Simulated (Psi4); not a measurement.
# CN (SMILES [C]#N) at UMP2/cc-pVTZ

Aim: the vertical doublet–quartet gap of CN at UMP2/cc-pVTZ, from 2 runs. 

Program for the calculation: Psi4 1.11.

**What is known from experiment.**

**Q: What is the bond length?**
A: Reference works give 1.1718 Å for the gas-phase molecule in its ²Σ ground state [1, 2]. This is the equilibrium separation, derived from molecular spectroscopy [1].

**Q: Where does the C–N stretch lie?**
A: The compiled harmonic wavenumber of gaseous ¹²C¹⁴N is 2068.705 cm⁻¹ [1], the value to set beside a harmonic calculation. Anharmonicity lowers the observed fundamental by roughly 26 cm⁻¹. A gas-phase fundamental of 2046.16 cm⁻¹, quoted from earlier work [4], lies only 22.5 cm⁻¹ below the harmonic value and so appears about 4 cm⁻¹ too high. In solid argon, infrared spectra place the band at 2044.4 cm⁻¹ [3, 4], and that of ¹³CN at 2002.2 cm⁻¹ [4]. These are fundamentals of the trapped radical, which the matrix may shift slightly from the gas.

**Q: What is known of electronic excitation, ionisation and electron attachment?**
A: Laser-induced fluorescence in acetonitrile or methane/nitrogen plasmas excites the B ²Σ⁺ ← X ²Σ⁺ transition at 387 nm [7]; this is a pump wavelength, not a measured absorption maximum. The compiled first ionisation energy is 14 eV [11], a rounded old value that lies roughly 0.4 eV above the accepted one. For the electron affinity, reference works give 3.82 eV [5] and 3.862 eV [6]; the second agrees with the accepted value, while the first is older and slightly low.

**Q: How strong is the bond, and what is the enthalpy of formation?**
A: The compiled dissociation energy D₀ is 755.6 kJ/mol [10], roughly 10 kJ/mol above the value now accepted. Compiled enthalpies of formation of the gas are 423 ± 4 kJ/mol [8] and, at 0 K, 456 ± 12 kJ/mol [9]. Both are old values, lying on either side of the roughly 440 kJ/mol now accepted, and the difference between them is far too large to come from temperature. None of these three energies is suited to a fine test.

Sources

[1] a printed reference work, on spectroscopic constants of diatomic molecules
[2] a printed reference work, on bond properties of heteronuclear diatomic molecules
[3] "Cyanides, Isocyanides, and Hydrides of Zn, Cd and Hg from Metal Atom and HCN Reactions: Matrix Infrared Spectra and Electronic Structure Calculations" (2021, doi:10.1002/cphc.202100011)
[4] "(Noble Gas) n ‐NC+ Molecular Ions in Noble Gas Matrices: Matrix Infrared Spectra and Electronic Structure Calculations" (2021, doi:10.1002/chem.202103142)
[5] a printed reference work, on molecular dipole moments, polarizabilities and electron affinities
[6] a printed reference work, on electron affinities and ionization of atoms and molecules
[7] a printed reference work, on laser-induced fluorescence detection of plasma species
[8] a printed reference work, on thermochemical and electrochemical data tables
[9] a printed reference work, on standard thermodynamic properties of substances
[10] a printed reference work, on spatial-energy parameters and molecular dissociation energies
[11] a printed reference work, on molecular orbital description of homonuclear diatomic molecules

This is context; the session makes no direct comparison.

## 1. The structure to begin with

CN: 2 atoms, total charge 0, spin state doublet. As SMILES, `[C]#N`. The coordinates come from a PBE0-D4/def2-TZVP relaxation.

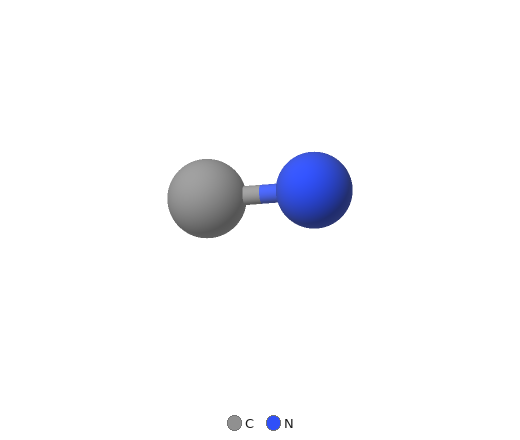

The structure, seen from a chosen angle (carbon grey, nitrogen blue).

## 2. The energy at UMP2/cc-pVTZ

The input, job.py:

```python
import psi4

psi4.set_memory(1600000000)
psi4.set_num_threads(1)
psi4.core.set_output_file('psi4.out', False)

molecule = psi4.geometry("""
0 2
C      0.93654827    -0.30311207     0.48225811
N     -0.93654827     0.30311207    -0.48225811
units bohr
symmetry c1
""")

options = {'basis': 'cc-pVTZ', 'reference': 'uhf', 'puream': True, 'e_convergence': 1e-09, 'd_convergence': 1e-08, 'scf_type': 'pk', 'num_frozen_docc': 2, 'mp2_type': 'conv', 'maxiter': 200}
psi4.set_options(options)

E = psi4.energy('mp2')
print(f'mp2 energy: {E:.10f} Eh')
```

Run with:

```bash
$ python job.py
```

psi4.out, shortened:

```text
[...]
  Running in c1 symmetry.
[...]
  Nuclear repulsion =   19.157741520241903
[...]
  Multiplicity = 2
[...]
  Nalpha       = 7
  Nbeta        = 6
[...]
    Number of basis functions: 60
[...]
   @UHF iter   1:   -92.14548020433024   -8.92561e-01   6.55046e-03 ADIIS/DIIS
[...]
   @UHF iter  17:   -92.23527920992498   -8.10019e-13   2.55164e-09 DIIS
[...]
   @S^2 Observed:                1.111375102E+00
[...]
    Orbital Energies [Eh]
    ---------------------
    Alpha Occupied:
       1A    -15.602140     2A    -11.354373     3A     -1.249371
       4A     -0.739079     5A     -0.568403     6A     -0.521540
       7A     -0.521540
    Alpha Virtual:
       8A      0.170340     9A      0.170340    10A      0.271576
      11A      0.377932    12A      0.408308    13A      0.408308
      14A      0.615928    15A      0.730400    16A      0.730400
      17A      0.778271    18A      0.778271    19A      0.818733
      20A      1.028513    21A      1.028513    22A      1.098959
      23A      1.425537    24A      1.425537    25A      1.558006
[...]
  @UHF Final Energy:   -92.23527920992498
   => Energetics <=
    Nuclear Repulsion Energy =             19.1577415202419026
    One-Electron Energy =                -162.3524834065870550
    Two-Electron Energy =                  50.9594626764201735
    Total Energy =                        -92.2352792099249825
  UHF NO Occupations:
  HONO-2 :    5  A 1.9062434
  HONO-1 :    6  A 1.9062434
[...]
 Multipole Moments:
 ------------------------------------------------------------------------------------
     Multipole            Electronic (a.u.)      Nuclear  (a.u.)        Total (a.u.)
 ------------------------------------------------------------------------------------
 L = 1.  Multiply by 2.5417464519 to convert [e a0] to [Debye]
 Dipole X            :         -0.0000000            0.0000000           -0.0000000
 Dipole Y            :         -0.0000000           -0.0000000           -0.0000000
 Dipole Z            :          0.8519150            0.0015550            0.8534700
 Magnitude           :                                                    0.8534700
[...]
	SCS-MP2 Total Energy (a.u.)        :   -92.50127830187866
	SOS-MP2 Total Energy (a.u.)        :   -92.47580072424337
	SCSN-MP2 Total Energy (a.u.)       :   -92.36980081983927
[...]
	SOS-PI-MP2 Total Energy (a.u.)     :   -92.51588764329644
[...]
	MP2 Total Energy (a.u.)            :   -92.51214653809615
[...]
```

On the terminal:

```text
mp2 energy: -92.5121465381 Eh
```

It took 2.9 s on 1 thread of Intel Xeon Platinum 8375C at 2.90GHz (Ice Lake), shared host; peak memory 0.26 GiB.

## 3. The quartet

The input, cn.xyz:

```xyz
2
CN
C      0.495600    -0.160400     0.255200
N     -0.495600     0.160400    -0.255200
```

The input, run_ase.py:

```python
import numpy as np
from ase.calculators.psi4 import Psi4
from ase.io import read

atoms = read('cn.xyz')
calc = Psi4(atoms=atoms, method='mp2', basis='cc-pVTZ', memory='1600MB', num_threads=1, charge=0, multiplicity=4, label='psi4-calc', reference='uhf')
calc.psi4.set_options({'puream': True, 'e_convergence': 1e-09, 'd_convergence': 1e-08, 'scf_type': 'pk', 'num_frozen_docc': 2, 'mp2_type': 'conv', 'maxiter': 200})
atoms.calc = calc

print(f'energy: {atoms.get_potential_energy():.6f} eV')
```

Run with:

```bash
$ python run_ase.py
```

psi4-calc.dat, shortened:

```text
[...]
  Running in c1 symmetry.
[...]
  Nuclear repulsion =   19.157741572308019
[...]
  Multiplicity = 4
[...]
  Nalpha       = 8
  Nbeta        = 5
[...]
    Number of basis functions: 60
[...]
   @UHF iter   1:   -92.00715147891751   -7.54233e-01   4.21385e-03 ADIIS/DIIS
[...]
   @UHF iter  16:   -92.05628768897458   -7.21201e-11   8.47659e-09 DIIS
[...]
   @S^2 Observed:                3.836681046E+00
[...]
    Orbital Energies [Eh]
    ---------------------
    Alpha Occupied:
       1A    -15.615185     2A    -11.351677     3A     -1.337928
       4A     -0.778776     5A     -0.703233     6A     -0.603484
       7A     -0.544293     8A     -0.318680
    Alpha Virtual:
       9A      0.145482    10A      0.263897    11A      0.378120
      12A      0.382168    13A      0.409323    14A      0.601539
      15A      0.642171    16A      0.709416    17A      0.754562
      18A      0.755078    19A      0.793664    20A      0.967015
      21A      1.023118    22A      1.072472    23A      1.361722
      24A      1.363847    25A      1.533636    26A      1.730874
[...]
  @UHF Final Energy:   -92.05628768897458
   => Energetics <=
    Nuclear Repulsion Energy =             19.1577415723080193
    One-Electron Energy =                -162.0182885277260425
    Two-Electron Energy =                  50.8042592664434380
    Total Energy =                        -92.0562876889745780
  UHF NO Occupations:
  HONO-2 :    6  A 1.0000000
  HONO-1 :    7  A 1.0000000
[...]
 Multipole Moments:
 ------------------------------------------------------------------------------------
     Multipole            Electronic (a.u.)      Nuclear  (a.u.)        Total (a.u.)
 ------------------------------------------------------------------------------------
 L = 1.  Multiply by 2.5417464519 to convert [e a0] to [Debye]
 Dipole X            :          0.5798138            0.0013286            0.5811424
 Dipole Y            :         -0.1876556           -0.0004300           -0.1880856
 Dipole Z            :          0.2985643            0.0006841            0.2992485
 Magnitude           :                                                    0.6801855
[...]
	SCS-MP2 Total Energy (a.u.)        :   -92.27247053133667
	SOS-MP2 Total Energy (a.u.)        :   -92.25210386730424
	SCSN-MP2 Total Energy (a.u.)       :   -92.16382367506574
[...]
	SOS-PI-MP2 Total Energy (a.u.)     :   -92.28473989702586
[...]
	MP2 Total Energy (a.u.)            :   -92.28056782967990
[...]
```

Standard output:

```text
energy: -2511.082154 eV
```

It took 3 s on 1 thread of Intel Xeon Platinum 8375C at 2.90GHz (Ice Lake), shared host; peak memory 0.27 GiB.

## 4. Results

Level: UMP2/cc-pVTZ, 2 core orbitals frozen.

```
                                                           quantity         value
                                              doublet: total energy  -92.51215 Eh
doublet: HOMO energy (Hartree–Fock orbitals) (highest over α and β)     -14.19 eV
 doublet: LUMO energy (Hartree–Fock orbitals) (lowest over α and β)      -0.64 eV
               doublet: correlation energy (2 core orbitals frozen)    -276.9 mEh
                                                      doublet: ⟨S²⟩         1.111
                                              quartet: total energy  -92.28057 Eh
quartet: HOMO energy (Hartree–Fock orbitals) (highest over α and β)      -8.67 eV
 quartet: LUMO energy (Hartree–Fock orbitals) (lowest over α and β)      -0.02 eV
               quartet: correlation energy (2 core orbitals frozen)    -224.3 mEh
                                                      quartet: ⟨S²⟩         3.837
                   vertical energy of the quartet above the doublet      6.302 eV
```

What this shows: At this shape the quartet lies 6.30 eV (608 kJ/mol) above the doublet. ⟨S²⟩ (doublet) is 1.11 where a pure doublet has 0.75: the reference is spin-contaminated.
